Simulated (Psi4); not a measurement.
# TlF (SMILES [F][Tl]): HF/def2-QZVP (core potential, sweep point 5)

Aim: the vertical electron affinity of TlF at HF/def2-QZVP (core potential, sweep point 5), from 2 runs. 

The calculation is run with Psi4 1.11.

**Experimental background.**

The equilibrium bond length of the X ¹Σ⁺ ground state is 2.0844 Å, obtained from the spectroscopic Dunham coefficient Y₀₁ taken as an effective rotational constant [5]; a compiled value is 2.084 Å [4]. The compiled rotational constant B_e is 0.22315 cm⁻¹ [4]. In the excited B ³Π₁ state the bond is about 0.010 Å shorter, at 2.0740 ± 0.0005 Å, a value quoted from earlier work that fitted one potential to levels of both e and f parity [5]. Compiled harmonic wavenumbers for the ground state are 477.3 cm⁻¹ for the ²⁰⁵Tl species [6] and 477 cm⁻¹ [4].

The compiled gas-phase dipole moment is 4.23 ± 0.04 D [2]. For the B ³Π₁ state of ²⁰⁵Tl¹⁹F, a moment of 2.28 ± 0.07 D was inferred from Stark shifts of hyperfine levels, seen by laser-induced fluorescence in a cryogenic buffer-gas beam [1]. Fluorescence excitation of a molecular beam from an oven at 415–460 °C was strongest at 271.7 nm, where a broad-band laser drives many low-rotational Q-branch lines of the X (v=0) to B (v′=0) transition at once [5]. This marks a 0–0 band, not a vertical excitation energy. A compiled absorption wavelength of 224 nm [7] lies much higher in energy and probably belongs to another electronic transition.

Compiled dissociation energies are 441 kJ/mol for D₀ of the ²⁰⁵Tl species [6], 439 kJ/mol [8] and, from an older compilation, 4.4 eV [7], which is lower by roughly 15 kJ/mol. Relative to a static, scalar-relativistic well depth, D₀ is reduced by about 3 kJ/mol of zero-point energy and by roughly 60 kJ/mol through the spin–orbit lowering of the free thallium atom. The compiled standard enthalpy of formation of the gas is −182.4 kJ/mol [3].

Sources

[1] "Measurement of the molecular dipole moment and the hyperfine and $\Lambda$-doublet splittings of the $B^3\Pi_1$ state of thallium fluoride" (2020, arXiv:2007.16101)
[2] a printed reference work, on gas-phase electric dipole moments of inorganic molecules
[3] a printed reference work, on standard thermodynamic properties of inorganic and organic substances
[4] a printed reference work, on spectroscopic constants of diatomic molecules
[5] "On the Prospects for Laser Cooling of TlF" (2011, arXiv:1110.3748)
[6] a printed reference work, on Group 13 diatomic hydrides and halides
[7] a printed reference work, on molecular absorption spectrometry of diatomic metal halides
[8] a printed reference work, on melting points, boiling points and bond dissociation energies

The runs below aren't set against these values.

### Step 1. The system as given

TlF has 2 atoms, charge 0, and is taken as a singlet. As SMILES, `[F][Tl]`. Geometry: the measured bond length.

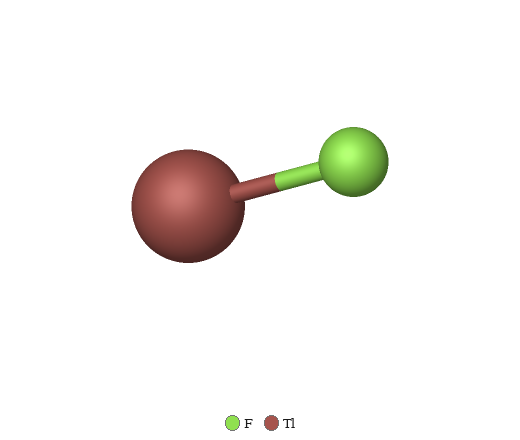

The structure, seen from a chosen angle (fluorine green, thallium brown).

### Step 2. The energy at HF/def2-QZVP (core potential, sweep point 5)

The input, job.py:

```python
import psi4

psi4.set_memory('1600 MB')
psi4.set_num_threads(1)
psi4.core.set_output_file('output.dat', False)

m = psi4.geometry("""
0 1
F      0.000000     0.000000     0.000000
Tl     0.000000     0.000000     2.084438
symmetry c1
""")

options = {'basis': 'def2-QZVP', 'reference': 'rhf', 'puream': True, 'scf_type': 'pk'}
psi4.set_options(options)

result = psi4.energy('scf', molecule=m)
print('E =', round(result, 9))
```

Command:

```bash
$ python job.py
```

output.dat:

```text
[...]
    !!!  WARNING: ECP capability is in beta. Please check occupations closely.  !!!
[...]
  Running in c1 symmetry.
[...]
  Nuclear repulsion =   47.981514833557057
[...]
  Multiplicity = 1
[...]
  Nalpha       = 15
  Nbeta        = 15
[...]
    Number of basis functions: 139
[...]
   @RHF iter   1:  -270.91998396551281   -1.40591e+00   4.20107e-03 DIIS/ADIIS
[...]
   @RHF iter   8:  -271.04937281233367   -6.56694e-08   7.40446e-07 DIIS
[...]
    Orbital Energies [Eh]
    ---------------------
    Doubly Occupied:
       1A    -26.155840     2A     -5.654535     3A     -3.482795
       4A     -3.482795     5A     -3.475353     6A     -1.425386
       7A     -0.860085     8A     -0.860085     9A     -0.855230
      10A     -0.853403    11A     -0.853403    12A     -0.561664
      13A     -0.514059    14A     -0.514059    15A     -0.387646
[...]
  @RHF Final Energy:  -271.04937281233367
   => Energetics <=
    Nuclear Repulsion Energy =             47.9815148335570569
    One-Electron Energy =                -538.1889222349896045
    Two-Electron Energy =                 219.1580345890988610
    Total Energy =                       -271.0493728123336723
[...]
 Multipole Moments:
 ------------------------------------------------------------------------------------
     Multipole            Electronic (a.u.)      Nuclear  (a.u.)        Total (a.u.)
 ------------------------------------------------------------------------------------
 L = 1.  Multiply by 2.5417464519 to convert [e a0] to [Debye]
 Dipole X            :          0.0000023            0.0000000            0.0000023
 Dipole Y            :          0.0000000            0.0000000            0.0000000
 Dipole Z            :         27.1126463          -25.4273878            1.6852585
 Magnitude           :                                                    1.6852585
[...]
```

Standard output:

```text
E = -271.049372812
```

It took 13 s on 1 thread of Intel Xeon 6975P-C (Granite Rapids), shared host; peak memory 0.96 GiB.

### Step 3. The doublet anion, same level

The input, calc.py:

```python
import psi4

psi4.set_memory(1600000000)
psi4.set_num_threads(1)
psi4.core.set_output_file('run.log', False)

mol = psi4.geometry("""
-1 2
F      0.000000     0.000000     0.000000
Tl     0.000000     0.000000     2.084438
symmetry c1
""")

psi4.set_options(dict(reference='uhf', puream=True, scf_type='pk', maxiter=150))

e_tot, wfn = psi4.energy('scf/def2-QZVP', return_wfn=True)
print('E =', round(e_tot, 9))
```

Command:

```bash
$ python calc.py
```

run.log:

```text
[...]
    !!!  WARNING: ECP capability is in beta. Please check occupations closely.  !!!
[...]
  Running in c1 symmetry.
[...]
  Nuclear repulsion =   47.981514833557057
[...]
  Multiplicity = 2
[...]
  Nalpha       = 16
  Nbeta        = 15
[...]
    Number of basis functions: 139
[...]
   @UHF iter   1:  -270.84048843603074   -1.32641e+00   4.62556e-03 ADIIS/DIIS
[...]
   @UHF iter  10:  -271.03812939119666   -2.53528e-07   7.18178e-07 DIIS
[...]
   @S^2 Observed:                7.601847714E-01
[...]
    Orbital Energies [Eh]
    ---------------------
    Alpha Occupied:
       1A    -25.982321     2A     -5.446162     3A     -3.274985
       4A     -3.272139     5A     -3.268546     6A     -1.255265
       7A     -0.653164     8A     -0.649678     9A     -0.648864
      10A     -0.647999    11A     -0.644207    12A     -0.385943
      13A     -0.351564    14A     -0.343365    15A     -0.209321
      16A      0.004317
    Alpha Virtual:
      17A      0.154482    18A      0.174019    19A      0.219975
      20A      0.248653    21A      0.250526    22A      0.308404
      23A      0.316452    24A      0.317417    25A      0.342830
[...]
  @UHF Final Energy:  -271.03812939119666
   => Energetics <=
    Nuclear Repulsion Energy =             47.9815148335570569
    One-Electron Energy =                -544.0256157940425510
    Two-Electron Energy =                 225.0059715692888176
    Total Energy =                       -271.0381293911966623
  UHF NO Occupations:
  HONO-2 :   14  A 1.9999287
  HONO-1 :   15  A 1.9951030
[...]
 Multipole Moments:
 ------------------------------------------------------------------------------------
     Multipole            Electronic (a.u.)      Nuclear  (a.u.)        Total (a.u.)
 ------------------------------------------------------------------------------------
 L = 1.  Multiply by 2.5417464519 to convert [e a0] to [Debye]
 Dipole X            :         -0.0002162            0.0000000           -0.0002162
 Dipole Y            :         -0.0000019            0.0000000           -0.0000019
 Dipole Z            :         26.4590935          -25.4273878            1.0317057
 Magnitude           :                                                    1.0317057
[...]
```

The script printed:

```text
E = -271.038129391
```

Wall time 15 s (1 thread of Intel Xeon 6975P-C (Granite Rapids), shared host); peak memory 0.96 GiB.

### Step 4. Summary of results

At HF/def2-QZVP (core potential, sweep point 5):

```
                                         quantity          value
                        singlet TlF: total energy  -271.04937 Eh
                       singlet TlF: dipole moment         4.28 D
                         singlet TlF: HOMO energy      -10.55 eV
                         singlet TlF: LUMO energy        0.46 eV
                       singlet TlF: HOMO–LUMO gap       11.01 eV
                      doublet anion: total energy  -271.03813 Eh
doublet anion: HOMO energy (highest over α and β)        0.12 eV
 doublet anion: LUMO energy (lowest over α and β)        4.20 eV
                              doublet anion: ⟨S²⟩          0.760
vertical electron affinity (to the doublet anion)      -0.306 eV
```

In words: The anion lies 0.31 eV (29.5 kJ/mol) above the neutral: the electron isn't bound at this level, and such a value depends on the basis. Without diffuse functions anions come out too high. Hartree–Fock misses the correlation that binds many anions. The HOMO (doublet anion) lies at positive energy, 0.12 eV: the electron is unbound at this level or held by a compact basis; values depend on the basis.
